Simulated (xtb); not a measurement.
# GFN2-xTB run of CHCl3 (chloroform)

Aim: the solvation energy at fixed shape (ALPB, ether) of CHCl3 (chloroform) at GFN2-xTB, from 2 runs. 

The results are computed with xtb 6.7.1 later snapshot.

**Experimental background.**

The thermochemistry is the firmest part of the record. Reference works give the standard enthalpy of formation of the gas at 298 K as −102.9 kJ/mol [3] and −103.1 kJ/mol [5], and the latter figure also appears in a third compilation [4]. The evaluated value at 0 K is −98.0 kJ/mol [3]. Complete atomisation of the gaseous molecule takes 334 kcal/mol, a figure derived from the heat of formation [16].

The compiled dipole moments are 3.47 × 10⁻³⁰ C m [7], 3.40 × 10⁻³⁰ C m [8] and 1.01 D [9], which agree to about 3%. For the first ionisation energy, reference works list 11.37 eV [2] and 11.42 ± 0.03 eV [1]. The compiled Cl–C–Cl angle is 111.3° [10].

The compiled polarisability volumes are 8.2 × 10⁻³⁰ m³ [14] and 8.50 × 10⁻²⁴ cm³ [8], or 8.2 and 8.5 Å³. Rayleigh scattering at 632.8 nm gives a polarisability anisotropy, parallel minus perpendicular, of −2.98 × 10⁻⁴⁰ C² m² J⁻¹ [7]. This is an optical-frequency quantity and is best compared with a response calculated at the same wavelength.

Gas-phase photoelectron spectroscopy places the Cl 2s level at 277.7 eV [15]. Resonant annihilation of positrons in the low-pressure gas shows that the neutral molecule binds a positron by 37 ± 3 meV; this comes from an analysis of the measured annihilation spectrum, whose data include a small correction to earlier ones [6].

The compiled C–H dissociation energy, 96 kcal/mol [11], is slightly above the usual value of about 94 kcal/mol. Zero-point motion matters for both bond-breaking energies. A static calculation omits it and so gives a larger result than the true 0 K energy, by roughly 12 kcal/mol for atomisation and 8 kcal/mol for loss of hydrogen. Thermal terms offset part of this at room temperature.

An older value of the ³⁵Cl quadrupole coupling, from microwave hyperfine structure, is 80.9 MHz in magnitude [17]. An older microwave C–Cl length of 0.1767 nm [18] is slightly longer than later determinations give.

The remaining values are doubtful as benchmarks for the free molecule. The C–H length of 0.1073 nm from the same microwave compilation [18] is short against the usual length of about 0.11 nm. The compiled proton shifts, 7.2 ppm [12] and 7.27 ppm relative to tetramethylsilane [13], match the familiar shift of chloroform in solution. They probably belong to the condensed phase, where interactions with neighbouring molecules alter the shielding.

Sources

[1] a printed reference work, on ionization potentials of molecular species
[2] a printed reference work, on gas-phase proton affinities and ionisation energies
[3] a printed reference work, on atmospheric reaction rates and gas-phase formation enthalpies
[4] a printed reference work, on thermochemistry of gases and solids in plasma processing
[5] a printed reference work, on standard enthalpies of formation and entropies
[6] "Effect of chlorination on positron binding to hydrocarbons: experiment and theory" (2021, arXiv:2104.05338)
[7] a printed reference work, on molecular polarisabilities and hyperpolarisabilities of small molecules
[8] a printed reference work, on molecular dipole moments, polarizabilities and electron affinities
[9] a printed reference work, on solvent effects in anion coordination chemistry
[10] a printed reference work, on bond angles and electron pair repulsion in molecules
[11] a printed reference work, on bond dissociation energies of gaseous molecules
[12] a printed reference work, on proton NMR shifts, units and azeotrope tables
[13] a printed reference work, on proton NMR chemical shifts and substituent effects
[14] a printed reference work, on induced dipole interactions and molecular polarizabilities
[15] a printed reference work, on core-electron binding energies of compounds by photoelectron spectroscopy
[16] a printed reference work, on atomization energies and formation heats of organic molecules
[17] a printed reference work, on nuclear quadrupole resonance coupling constants and chemical shifts
[18] a printed reference work, on microwave rotational spectra and molecular bond lengths

This is context; the session makes no direct comparison.

## (1) The system as given

The species is CHCl3 (5 atoms), meant as a singlet with charge 0. SMILES: `ClC(Cl)Cl`. The coordinates come from a GFN2-xTB relaxation.

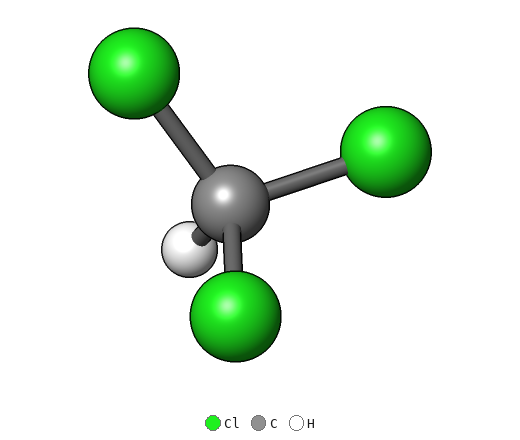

Viewed from a chosen angle; chlorine green, carbon grey, hydrogen white.

## (2) The energy at GFN2-xTB

coord

```
$coord
     -1.282009100207      0.720401393230      2.927714890360  cl
      0.110908026254      0.192903242802     -0.065252243083  c
      2.318977413835     -2.311966529912      0.114366225062  cl
     -2.248244964990     -0.508015074083     -2.329333112997  cl
      1.100349727847      1.906695865225     -0.647533553864  h
$end
```

On the command line:

```console
$ xtb coord --gfn2 --scc --chrg 0 > run.log 2> xtb.err
```

Standard output:

```text
* xtb version 6.7.1
[...]
          :  # basis functions                  35          :
[...]
          :  # electrons                        26          :
[...]
          :  Hamiltonian                  GFN2-xTB          :
[...]
          :  net charge                          0          :
          :  unpaired electrons                  0          :
[...]
   *** convergence criteria satisfied after 11 iterations ***
[...]
         ::                     SUMMARY                     ::
         :::::::::::::::::::::::::::::::::::::::::::::::::::::
         :: total energy             -16.283054889082 Eh    ::
         :: gradient norm              0.000225093894 Eh/a0 ::
         :: HOMO-LUMO gap              5.629101191465 eV    ::
         ::.................................................::
         :: SCC energy               -16.311955178654 Eh    ::
         :: -> isotropic ES            0.011835473348 Eh    ::
         :: -> anisotropic ES          0.001803997615 Eh    ::
         :: -> anisotropic XC          0.002927536999 Eh    ::
         :: -> dispersion             -0.003908367027 Eh    ::
         :: repulsion energy           0.028900289573 Eh    ::
         :: add. restraining           0.000000000000 Eh    ::
         :: total charge              -0.000000000000 e     ::
         :::::::::::::::::::::::::::::::::::::::::::::::::::::
[...]
        13        2.0000           -0.4502018             -12.2506 (HOMO)
        14                         -0.2433361              -6.6215 (LUMO)
[...]
     #   Z          covCN         q      C6AA      α(0)
     1  17          1.175    -0.102   102.361    15.479
     2   6          3.590     0.191    18.137     6.172
     3  17          1.175    -0.102   102.367    15.479
     4  17          1.175    -0.102   102.366    15.479
     5   1          0.925     0.116     1.648     2.007
[...]
     #   Z sym  total        # sym  WBO       # sym  WBO       # sym  WBO
 ---------------------------------------------------------------------------
     1  17      1.088 --     2      0.987
     2   6      3.924 --     1      0.987     3      0.987     4      0.987
                             5      0.964
     3  17      1.087 --     2      0.987
     4  17      1.087 --     2      0.987
     5   1      0.987 --     2      0.964
 ---------------------------------------------------------------------------
[...]
molecular dipole:
                 x           y           z       tot (Debye)
 q only:        0.272       0.472      -0.160
   full:        0.227       0.393      -0.134       1.203
molecular quadrupole (traceless):
[...]
          | TOTAL ENERGY              -16.283054889082 Eh   |
          | GRADIENT NORM               0.000225093894 Eh/α |
          | HOMO-LUMO GAP               5.629101191465 eV   |
           -------------------------------------------------
[...]
```

Standard error:

```text
normal termination of xtb
```

Run time: 0.026 s. Hardware: 1 thread of Arm Neoverse V1, shared host.

## (3) A single-point energy at GFN2-xTB (ALPB ether)

coord is that of step 2.

On the command line:

```console
$ xtb coord --alpb ether -c 0 --gfn2 --sp > coord.out
```

Standard output, shortened:

```text
* xtb version 6.7.1
[...]
      * Solvation model:               ALPB
        Solvent                        ether
[...]
        Solvent mass                       7.4120E+01 g/mol
[...]
          :  # basis functions                  35          :
[...]
          :  # electrons                        26          :
[...]
          :  Hamiltonian                  GFN2-xTB          :
[...]
          :  net charge                          0          :
          :  unpaired electrons                  0          :
[...]
   *** convergence criteria satisfied after 11 iterations ***
[...]
         ::                     SUMMARY                     ::
         :::::::::::::::::::::::::::::::::::::::::::::::::::::
         :: total energy             -16.289987398488 Eh    ::
         :: w/o Gsasa/hb/shift       -16.284246509059 Eh    ::
         :: gradient norm              0.002591850473 Eh/a0 ::
         :: HOMO-LUMO gap              5.642574303069 eV    ::
         ::.................................................::
         :: SCC energy               -16.318887688060 Eh    ::
         :: -> isotropic ES            0.013550936707 Eh    ::
         :: -> anisotropic ES          0.001522968050 Eh    ::
         :: -> anisotropic XC          0.002951546063 Eh    ::
         :: -> dispersion             -0.003877999585 Eh    ::
         :: -> Gsolv                  -0.007277535833 Eh    ::
         ::    -> Gelec               -0.001536646405 Eh    ::
         ::    -> Gsasa               -0.010118101992 Eh    ::
         ::    -> Ghb                 -0.000576225013 Eh    ::
         ::    -> Gshift               0.004953437577 Eh    ::
[...]
        13        2.0000           -0.4462439             -12.1429 (HOMO)
        14                         -0.2388831              -6.5003 (LUMO)
[...]
molecular dipole:
                 x           y           z       tot (Debye)
 q only:        0.319       0.555      -0.188
   full:        0.239       0.415      -0.141       1.269
molecular quadrupole (traceless):
[...]
          | TOTAL ENERGY              -16.289987398488 Eh   |
          | GRADIENT NORM               0.002591850473 Eh/α |
          | HOMO-LUMO GAP               5.642574303069 eV   |
           -------------------------------------------------
[...]
```

Standard error:

```text
normal termination of xtb
```

Run time: 0.026 s. Hardware: 1 thread of Arm Neoverse V1, shared host.

## (4) Summary of results

At GFN2-xTB:

| quantity | value |
| --- | --- |
| gas phase: total energy | -16.28305 Eh |
| gas phase: dipole moment | 1.20 D |
| gas phase: HOMO energy | -12.25 eV |
| gas phase: LUMO energy | -6.62 eV |
| gas phase: HOMO–LUMO gap | 5.63 eV |
| gas phase: dispersion energy | -10.26 kJ/mol |
| gas phase: mean polarisability (D4 model) | 54.6 bohr³ |
| ALPB, ether: total energy | -16.28999 Eh |
| ALPB, ether: dipole moment | 1.27 D |
| ALPB, ether: HOMO energy | -12.14 eV |
| ALPB, ether: LUMO energy | -6.50 eV |
| ALPB, ether: HOMO–LUMO gap | 5.64 eV |
| ALPB, ether: dispersion energy | -10.18 kJ/mol |
| ALPB, ether: solvent term in the energy | -19.1 kJ/mol |
| ALPB, ether: mean polarisability (D4 model) | 54.5 bohr³ |
| energy change from gas to solvent at fixed shape | -0.189 eV |

In words: The solvent model (ALPB, ether) lowers the energy by 0.19 eV (−4.4 kcal/mol) at the same shape. Mulliken charges (gas phase) run from -0.10 on Cl3 to +0.19 on C2.
